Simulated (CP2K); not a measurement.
# BF3 (boron trifluoride): a first try and a second

Wanted: the energy of BF3 (boron trifluoride), PM3.

Program for the calculation: CP2K 2026.2.

3 further runs of the same task are left out: 3 set aside as unsound or not needed.

**What is known from experiment.**

Boron trifluoride is a planar molecule of $D_{3h}$ symmetry. A compiled B–F distance, obtained from electron diffraction and infrared data, is $1.313$ Å [8].

Compiled vibrational fundamentals for the isotopologue $^{10}$BF$_3$ are $888\ \mathrm{cm^{-1}}$ for $\nu_1$ ($A_1'$), $718\ \mathrm{cm^{-1}}$ for $\nu_2$ ($A_2''$), $1505\ \mathrm{cm^{-1}}$ for $\nu_3$ ($E'$) and $482\ \mathrm{cm^{-1}}$ for $\nu_4$ ($E'$) [6]. In absolute terms the boron mass matters most for $\nu_3$, which lies some $50\ \mathrm{cm^{-1}}$ lower in the more abundant $^{11}$BF$_3$, whereas $\nu_1$ leaves the boron atom at rest and is almost unaffected. Compared with a static calculation, vibrational averaging lengthens the bond by a few thousandths of an ångström, and anharmonicity places the fundamentals about 1–2 % below the harmonic wavenumbers.

The compiled enthalpy of formation of the gas from the elements is $-271.082\ \mathrm{kcal\,mol^{-1}}$ at 0 K [1] and $-1135.95 \pm 0.8\ \mathrm{kJ\,mol^{-1}}$ at 298.15 K [2]. The standard molar entropy of the gas at 298.15 K is given as $254.12\ \mathrm{J\,mol^{-1}\,K^{-1}}$ [5].

Compiled ionisation energies from ultraviolet photoelectron spectroscopy cover four bands. The first, assigned to $1a_2'$, has an adiabatic energy of $15.57 \pm 0.02$ eV and a vertical energy of $15.95 \pm 0.02$ eV [4]. In the same order, the values are $16.30 \pm 0.01$ and $16.67 \pm 0.01$ eV for $1e''$, $16.92 \pm 0.01$ and $17.14 \pm 0.01$ eV for $3e'$, and $18.98 \pm 0.01$ and $19.13 \pm 0.02$ eV for $1a_2''$ [4]. The assignment of the first three bands is disputed: another study gives them to $3e'$, $1a_2'$ and $1e''$, in that order [4]. The gap between adiabatic and vertical energies narrows from $0.38$ eV in the first band to $0.15$ eV in the last.

Vacuum-ultraviolet absorption was measured with synchrotron radiation on gas enriched in $^{10}$B, at pressures up to 101 kPa; the uncertainty of $\pm 0.25$ nm on each peak reflects the spectrometer resolution [3]. The absorption in this range is very weak. Peaks occur at $137.88$, $139.41$ and $140.76$ nm in one band, and at $154.56$, $157.37$ and $159.95$ nm in a second [3]. A third band has peaks at $193.97$, $195.59$, $197.04$, $198.62$, $200.16$, $201.70$ and $203.37$ nm, tentatively read as a vibrational series of a transition that changes the molecular symmetry [3]. Neighbouring peaks in this band are about $0.05$ eV apart; if the reading is right, they mark vibronic levels, and no single one gives the vertical excitation energy. At shorter wavelengths, earlier work quoted in the same paper found its longest-wavelength distinctive feature at 95 nm, with a peak cross section of 45 Mb [3].

The compiled average dipole polarizability of the ground state is $3.31 \times 10^{-24}\ \mathrm{cm^3}$ [7]. This is well above the usual electronic polarizability, about $2.4 \times 10^{-24}\ \mathrm{cm^3}$, and is unsuited to comparison with a purely electronic result.

Compiled nuclear magnetic resonance data give a $^{19}$F shift of $-131$ ppm relative to CFCl$_3$, a $^{11}$B shift of $10$ ppm relative to Et$_2$O·BF$_3$, and a one-bond $^{11}$B–$^{19}$F coupling of $15$ Hz [9].

Sources

[1] a printed reference work, on thermochemical data of barium, beryllium, bismuth, boron compounds
[2] a printed reference work, on standard thermochemical values of elements and compounds
[3] "High-resolution, vacuum-ultraviolet absorption spectrum of boron trifluoride" (2014, arXiv:1410.4737)
[4] a printed reference work, on ultraviolet photoelectron ionization energies of small molecules
[5] a printed reference work, on thermodynamic functions of common elements and compounds
[6] a printed reference work, on vibrational frequencies of planar XY3 molecules and ions
[7] a printed reference work, on average electric dipole polarizabilities of molecules
[8] a printed reference work, on gas-phase structures of small inorganic molecules
[9] a printed reference work, on NMR chemical shifts and coupling constants of heteronuclei

This is context; the session makes no direct comparison.

## Step 1: The structure to begin with

BF3: 4 atoms, total charge 0, spin state singlet. As SMILES, `FB(F)F`. All atoms were displaced at random from a relaxed shape.

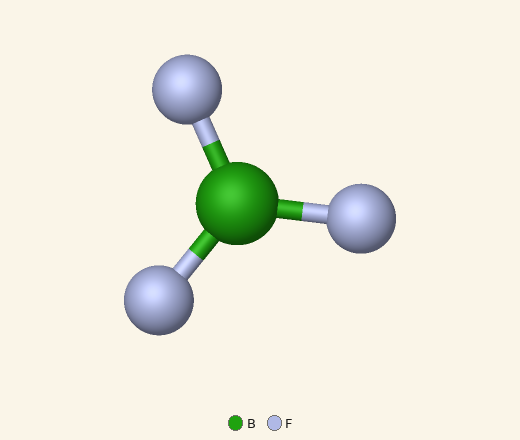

Viewed from a chosen angle; boron green, fluorine light blue.

## Step 2: Try one

File molecule.xyz:

```xyz
4

B      0.000110     0.000040    -0.000210
F     -0.576240     1.139760    -0.017260
F     -0.626240     1.139760    -0.017260
F     -0.674160    -1.112140     0.004010
```

File molecule.inp:

```
&FORCE_EVAL
    METHOD QUICKSTEP
    &DFT
        &QS
            METHOD PM3
            EPS_DEFAULT 1.0E-10
            &SE
                &COULOMB
                    CUTOFF [angstrom] 50
                    RC_RANGE [angstrom] 0
                &END COULOMB
                &EXCHANGE
                    CUTOFF [angstrom] 50
                    RC_RANGE [angstrom] 0
                &END EXCHANGE
            &END SE
        &END QS
        &POISSON
            PERIODIC NONE
            POISSON_SOLVER ANALYTIC
        &END POISSON
        &SCF
            SCF_GUESS ATOMIC
            EPS_SCF 1.0E-06
            MAX_SCF 92
            ADDED_MOS 4
            &DIAGONALIZATION
                ALGORITHM STANDARD
            &END DIAGONALIZATION
            &MIXING
                METHOD DIRECT_P_MIXING
                ALPHA 0.4
            &END MIXING
        &END SCF
        &PRINT
            &MOMENTS
                PERIODIC F
                REFERENCE COM
                MAX_MOMENT 1
            &END MOMENTS
            &MO ON
                ENERGIES T
                OCCUPATION_NUMBERS T
                NDIGITS 6
                &EACH
                    QS_SCF 0
                &END EACH
                ADD_LAST NUMERIC
            &END MO
            &HIRSHFELD OFF
            &END HIRSHFELD
        &END PRINT
    &END DFT
    &SUBSYS
        &CELL
            ABC 16.7 18.3 16
            PERIODIC NONE
        &END CELL
        &TOPOLOGY
            COORD_FILE_NAME molecule.xyz
            COORD_FILE_FORMAT XYZ
            &CENTER_COORDINATES
            &END CENTER_COORDINATES
        &END TOPOLOGY
    &END SUBSYS
&END FORCE_EVAL

&GLOBAL
    PROJECT molecule
    RUN_TYPE ENERGY
    PRINT_LEVEL MEDIUM
&END GLOBAL
```

Run with:

```
OMP_NUM_THREADS=1 cp2k.psmp molecule.inp > molecule.out
```

Log:

```text
CP2K| version string:                                       CP2K version 2026.2
[...]
 GLOBAL| Method name                                                        CP2K
[...]
 GLOBAL| Run type                                                         ENERGY
[...]
                             - Atoms:                                          4
[...]
                             - Spherical basis functions:                     16
[...]
 *** WARNING in particle_methods.F:720 :: The distance between the atoms 2 ***
 *** and 3 is only 0.050 angstrom and thus smaller than the threshold of   ***
 *** 0.500 angstrom                                                        ***
[...]
 Number of electrons:                                                         24
[...]
     1 P_Mix/Diag. 0.40E+00    0.0     1.24997915       -15.8209863164 -1.58E+01
[...]
    48 DIIS/Diag.  0.45E-06    0.0     0.00000055       -21.9727687405 -5.12E-12
  *** SCF run converged in    48 steps ***
  Core-core repulsion energy [eV]:                           2401.19571413928998
  Core Hamiltonian energy [eV]:                             -2284.67339084761306
  Two-electron integral energy [eV]:                        -1428.86353575909175
  Electronic energy [eV]:                                   -2999.10515872715860
  Total energy [eV]:                                         -597.90944458786885
  Atomic reference energy [eV]:                              1373.00329207160030
  Heat of formation [kcal/mol]:                             17874.09016027005055
[...]
 SE_DIPOLE| Moment [Debye]          6.61115220     -17.46092932       0.23738335
 SE_DIPOLE| Derivative [a.u.]       0.00000000       0.00000000       0.00000000
 ENERGY| Total FORCE_EVAL ( QS ) energy [hartree]            -21.972768740455251
[...]
```

Run time: 1.4 s. Hardware: 1 thread of Intel Xeon Platinum 8259CL at 2.50GHz (Skylake/Cascade Lake), shared host; peak memory 0.19 GiB.

## Step 3: Reading the log

It ran to the end. The result can't be trusted all the same.

What is wrong: two atoms lie on top of or far too near each other. As the program read them, the closest atoms are 0.05 Å apart, against 1.31 Å in the sound input.

## Step 4: Second attempt

File molecule.xyz:

```xyz
4

B     -0.002254     0.013403    -0.014780
F      1.308307    -0.043455     0.000731
F     -0.649872     1.154654    -0.033763
F     -0.650390    -1.126026    -0.029563
```

File calc.inp:

```
&GLOBAL
 PROJECT calc
 RUN_TYPE ENERGY
 PRINT_LEVEL MEDIUM
&END GLOBAL

&FORCE_EVAL
 METHOD Quickstep
 &DFT
  CHARGE 0
  MULTIPLICITY 1
  ! Quickstep
  &QS
   METHOD PM3
   EPS_DEFAULT 1.0E-10
   &SE
    &COULOMB
     CUTOFF [angstrom] 50
     RC_RANGE [angstrom] 0
    &END COULOMB
    &EXCHANGE
     CUTOFF [angstrom] 50
     RC_RANGE [angstrom] 0
    &END EXCHANGE
   &END SE
  &END QS
  ! isolated system
  &POISSON
   PERIODIC NONE
   POISSON_SOLVER ANALYTIC
  &END POISSON
  ! SCF settings
  &SCF
   SCF_GUESS ATOMIC
   EPS_SCF 1.0E-06
   MAX_SCF 80
   ADDED_MOS 4
   &DIAGONALIZATION
    ALGORITHM STANDARD
   &END DIAGONALIZATION
   &MIXING
    METHOD DIRECT_P_MIXING
    ALPHA 0.4
   &END MIXING
  &END SCF
  &PRINT
   &MOMENTS
    PERIODIC F
    REFERENCE COM
    MAX_MOMENT 1
   &END MOMENTS
   &MO ON
    ENERGIES T
    OCCUPATION_NUMBERS T
    NDIGITS 6
    &EACH
     QS_SCF 0
    &END EACH
    ADD_LAST NUMERIC
   &END MO
   &HIRSHFELD OFF
   &END HIRSHFELD
  &END PRINT
 &END DFT
 &SUBSYS
  ! vacuum box
  &CELL
   ABC [angstrom] 18 18.3 16
   PERIODIC NONE
  &END CELL
  &TOPOLOGY
   COORD_FILE_NAME molecule.xyz
   COORD_FILE_FORMAT XYZ
   &CENTER_COORDINATES
   &END CENTER_COORDINATES
  &END TOPOLOGY
 &END SUBSYS
&END FORCE_EVAL
```

Run with:

```
OMP_NUM_THREADS=1 cp2k.psmp -i calc.inp -o calc.out
```

Log:

```text
CP2K| version string:                                       CP2K version 2026.2
[...]
 GLOBAL| Method name                                                        CP2K
[...]
 GLOBAL| Run type                                                         ENERGY
[...]
                             - Atoms:                                          4
[...]
                             - Spherical basis functions:                     16
[...]
 Number of electrons:                                                         24
[...]
     1 P_Mix/Diag. 0.40E+00    0.0     0.59904320       -48.0957792364 -4.81E+01
[...]
    14 DIIS/Diag.  0.21E-06    0.0     0.00000036       -50.8645162799 -1.49E-11
  *** SCF run converged in    14 steps ***
  Core-core repulsion energy [eV]:                           1276.54913518542298
  Core Hamiltonian energy [eV]:                             -2421.70582313572550
  Two-electron integral energy [eV]:                         -477.87437843962527
  Electronic energy [eV]:                                   -2660.64301235553830
  Total energy [eV]:                                        -1384.09387717011509
  Atomic reference energy [eV]:                              1373.00329207160030
  Heat of formation [kcal/mol]:                              -255.75498841146864
[...]
 SE_DIPOLE| Moment [Debye]          0.02684638      -0.09232562      -0.03596670
 SE_DIPOLE| Derivative [a.u.]       0.00000000       0.00000000       0.00000000
 ENERGY| Total FORCE_EVAL ( QS ) energy [hartree]            -50.864516279888953
[...]
```

It took 1.4 s on 1 thread of Intel Xeon Platinum 8259CL at 2.50GHz (Skylake/Cascade Lake), shared host; peak memory 0.19 GiB.

## Step 5: Outcome

Level: PM3.

| quantity | value |
| --- | --- |
| total energy | -50.86452 Eh |
| dipole moment | 0.10 D |
| HOMO energy | -16.06 eV |
| LUMO energy | -0.65 eV |
| HOMO–LUMO gap | 15.41 eV |
| heat of formation | -255.8 kcal/mol |

**Reading.** The first attempt's energy was +786.185 eV off this one.
